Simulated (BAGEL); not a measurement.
# B3LYP/6-31G(d) (density fitting with qzvpp-jkfit, spherical functions) run of LiH (SMILES [LiH])

Aim: the energy change on altering one bond length of LiH at B3LYP/6-31G* (density fitting with qzvpp-jkfit, spherical functions), from 2 runs. 

Program for the calculation: BAGEL 1.2.2.

10 further runs of the same task are left out: 10 set aside as unsound or not needed.

**What is known from experiment.**

Lithium hydride, LiH, free molecule: measured properties

For the X ¹Σ⁺ ground state, reference works give an equilibrium bond length of 1.596 Å [7], with 1.59535 Å [9] and 1.60 Å [10] as further compiled values. The harmonic wavenumber ω_e is 1405.6 cm⁻¹ [7] or 1405.7 cm⁻¹ [6], and the rotational constant B_e is 7.514 cm⁻¹ [7]. Taken with the bond length, this B_e fits ⁷LiH. A rotational constant given simply as B, 7.51 cm⁻¹ [8], matches B_e and not the slightly smaller constant of the vibrational ground level.

The compiled dipole moments are 5.884 D [11], 5.88 D [10] and −5.882 D [12]. The last follows a convention in which a positive sign would put the negative charge on lithium [12], so its minus sign means Li⁺H⁻.

Three lines of the A ¹Σ⁺ – X ¹Σ⁺ system of ⁷LiH were measured by laser-induced fluorescence in a cold supersonic beam, with lithium supplied by laser ablation [5]. From v″ = 0 to v′ = 3, R(0) lies at 805798.1 GHz and R(1) at 805702.4 GHz; from v″ = 1 to v′ = 6, R(0) lies at 797837.6 GHz [5]. The wavemeter's absolute accuracy was ±0.6 GHz, and the frequencies agree with earlier tabulated ones or, for untabulated lines, with values from Dunham coefficients [5]. Each is a transition between single rovibrational levels, to be compared with a calculated level difference and not with a vertical excitation energy.

The compiled energy for dissociation into gaseous atoms is 56 kcal/mol at 0 K [3], and the bond enthalpy at 298 K is 56.91 ± 0.01 kcal/mol [1]. The zero-point energy, about 2 kcal/mol, has to be added to the 0 K value before it is compared with a calculated well depth. The standard enthalpy of formation of the gas is 139.2 kJ/mol [15], which is consistent with the 298 K bond enthalpy.

The compiled electron affinity is 0.342 ± 0.012 eV [4]. Two further compiled values belong to the deuterated molecule, LiD: a first ionization energy of 7.7 ± 0.1 eV [13], and a quadrupole coupling eqQ at the deuteron of 0.033 ± 0.001 MHz, from molecular beam resonance [14]. The isotope shift of the ionization energy is well below the quoted uncertainty.

One compiled dissociation energy, 2.43 eV, is labelled as a room-temperature value [2]. The label is doubtful, since the figure matches the 0 K energy and falls below the 298 K enthalpy.

Sources

[1] a printed reference work, on ionic radii and diatomic bond strengths tables
[2] a printed reference work, on covalent bonding in s-state diatomic molecules
[3] a printed reference work, on heats of formation and dissociation energies
[4] a printed reference work, on electron affinities of molecules and radicals
[5] "A supersonic beam of cold lithium hydride molecules" (2006, arXiv:physics/0612163)
[6] a printed reference work, on ab initio calculations of small molecule properties
[7] a printed reference work, on spectroscopic constants of diatomic molecules
[8] a printed reference work, on rotational energy levels and spectroscopy of linear molecules
[9] a printed reference work, on spectroscopic constants of diatomic molecules
[10] a printed reference work, on bond lengths and dipole moments of small molecules
[11] a printed reference work, on electric dipole moments of small molecules
[12] a printed reference work, on semiempirical orbital calculations compared with observed diatomic molecules
[13] a printed reference work, on gas-phase ionization energies and ion formation enthalpies
[14] a printed reference work, on hyperfine interactions from molecular beam resonance spectroscopy
[15] a printed reference work, on thermodynamic formation data for lead, lithium, magnesium compounds

The runs below aren't set against these values.

## 1. The structure to begin with

The species is LiH (2 atoms), meant as a singlet with charge 0. SMILES: `[LiH]`. The bond length is the measured one.

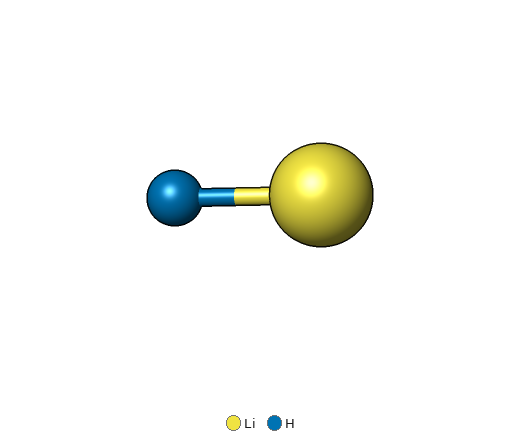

The structure, seen from a chosen angle (lithium yellow, hydrogen blue).

## 2. A single-point energy at B3LYP/6-31G(d) (density fitting with qzvpp-jkfit, spherical functions)

Input file dft.json:

```json
{ "bagel" : [

{
  "title" : "molecule",
  "basis" : "6-31gs.json",
  "df_basis" : "qzvpp-jkfit",
  "angstrom" : true,
  "geometry" : [
    { "atom" : "Li", "xyz" : [    0.000000,    0.000000,    0.000000 ] },
    { "atom" : "H", "xyz" : [    0.000000,    0.000000,    1.595700 ] }
  ]
},
{
  "title" : "ks",
  "xc_func" : "b3lyp"
},
{
  "title" : "print",
  "file" : "orbitals.molden",
  "orbitals" : true
}

]}
```

The basis set 6-31G* is read from a file made from the Basis Set Exchange's data (not shown).

The run is started by

```bash
$ BAGEL_NUM_THREADS=1 BAGEL dft.json > dft.out
```

Standard output:

```text
* using 1 threads per process

  ===============================================================
  ===============================================================

  *** Geometry ***

  { "atom" : "Li", "xyz" : [      0.000000,      0.000000,      0.000000 ] },
  { "atom" : "H", "xyz" : [      0.000000,      0.000000,      3.015436 ] },

  Number of auxiliary basis functions:       69

  Since a DF basis is specified, we compute 2- and 3-index integrals:
    o Being stored without compression. Storage requirement is 0.000 GB

  Number of basis functions:       16
  Number of electrons      :        4

    * METHOD: MOLECULE                             0.01

  *** Kohn-Sham DFT ***

    * Removing 1560 points whose weight is below 1.00e-10
    * Grid points: 28252

  === Nuclear Repulsion ===
     0.9948810127

       - DIIS with orbital gradients will be used.

  === KS iteration (b3lyp / 6-31gs.json) ===
      0         -7.98784769          0.04451207           0.02
      1         -8.06488743          0.02217933           0.01
      2         -8.07534080          0.01417027           0.01
      3         -8.08181084          0.00047694           0.01
      4         -8.08181901          0.00002735           0.01
      5         -8.08181908          0.00000357           0.01
      6         -8.08181908          0.00000024           0.01
      7         -8.08181908          0.00000001           0.01
      8         -8.08181908          0.00000000           0.01
    * SCF iteration converged.

    * Permanent dipole moment:
           (   -0.000000,     0.000000,     2.201381) a.u.

    * METHOD: KS                                   0.15

    * METHOD: PRINT                                0.00

  ===============================================================
```

Wall time 0.32 s (1 thread of Arm Neoverse V2, shared host).

## 3. The distorted shape at the same level

Input file input.json:

```json
{ "bagel": [

{
  "title": "molecule",
  "basis": "6-31gs.json",
  "df_basis": "qzvpp-jkfit",
  "angstrom": true,
  "geometry": [
    { "atom": "Li", "xyz": [    0.000000,    0.000000,   -1.276600 ] },
    { "atom": "H", "xyz": [    0.000000,    0.000000,    1.595700 ] }
  ]
},
{ "title": "ks", "xc_func": "b3lyp" },
{ "title": "print", "file": "orbitals.molden", "orbitals": true }

]}
```

The basis set 6-31G* is read from a file made from the Basis Set Exchange's data (not shown).

The run is started by

```bash
$ BAGEL_NUM_THREADS=1 BAGEL input.json > input.out
```

Standard output:

```text
* using 1 threads per process

  ===============================================================
  ===============================================================

  *** Geometry ***

  { "atom" : "Li", "xyz" : [      0.000000,      0.000000,     -2.412424 ] },
  { "atom" : "H", "xyz" : [      0.000000,      0.000000,      3.015436 ] },

  Number of auxiliary basis functions:       69

  Since a DF basis is specified, we compute 2- and 3-index integrals:
    o Being stored without compression. Storage requirement is 0.000 GB

  Number of basis functions:       16
  Number of electrons      :        4

    * METHOD: MOLECULE                             0.01

  *** Kohn-Sham DFT ***

    * Removing 964 points whose weight is below 1.00e-10
    * Grid points: 28848

  === Nuclear Repulsion ===
     0.5527039766

       - DIIS with orbital gradients will be used.

  === KS iteration (b3lyp / 6-31gs.json) ===
      0         -7.69803832          0.04730824           0.02
      1         -7.88567465          0.04629938           0.01
      2         -7.56305878          0.04066641           0.01
      3         -7.97407308          0.02625482           0.01
      4         -8.00749478          0.01585982           0.01
      5         -8.01283822          0.01382018           0.01
      6         -8.01384270          0.01342902           0.01
      7         -8.01379722          0.01343481           0.01
      8         -8.02307663          0.00104688           0.01
      9         -8.02315636          0.00043043           0.01
     10         -8.02316731          0.00006694           0.01
     11         -8.02316761          0.00001147           0.01
     12         -8.02316762          0.00000006           0.01
     13         -8.02316762          0.00000000           0.01
    * SCF iteration converged.

    * Permanent dipole moment:
           (   -0.000000,    -0.000000,     2.909333) a.u.

    * METHOD: KS                                   0.22

    * METHOD: PRINT                                0.00

  ===============================================================
```

It took 0.38 s on 1 thread of Arm Neoverse V2, shared host.

## 4. What came out

Level: B3LYP/6-31G* (density fitting with qzvpp-jkfit, spherical functions).

| quantity | value |
| --- | --- |
| first shape: total energy | -8.08182 Eh |
| first shape: dipole moment | 5.60 D |
| first shape: HOMO energy | -5.34 eV |
| first shape: LUMO energy | -1.23 eV |
| first shape: HOMO–LUMO gap | 4.11 eV |
| distorted shape: total energy | -8.02317 Eh |
| distorted shape: dipole moment | 7.39 D |
| distorted shape: HOMO energy | -4.45 eV |
| distorted shape: LUMO energy | -2.31 eV |
| distorted shape: HOMO–LUMO gap | 2.13 eV |
| energy change with the Li1–H2 bond stretched from 1.596 to 2.872 Å | 1.596 eV |

One bond (distorted shape) is far stretched, which a spin-restricted single reference describes badly; a broken-symmetry solution may lie lower. With the Li1–H2 bond stretched from 1.596 to 2.872 Å the energy rises by 1.60 eV (37 kcal/mol). The first shape isn't relaxed at this level, so the change isn't measured from a minimum. A restricted reference can't describe the breaking bond well at this length.
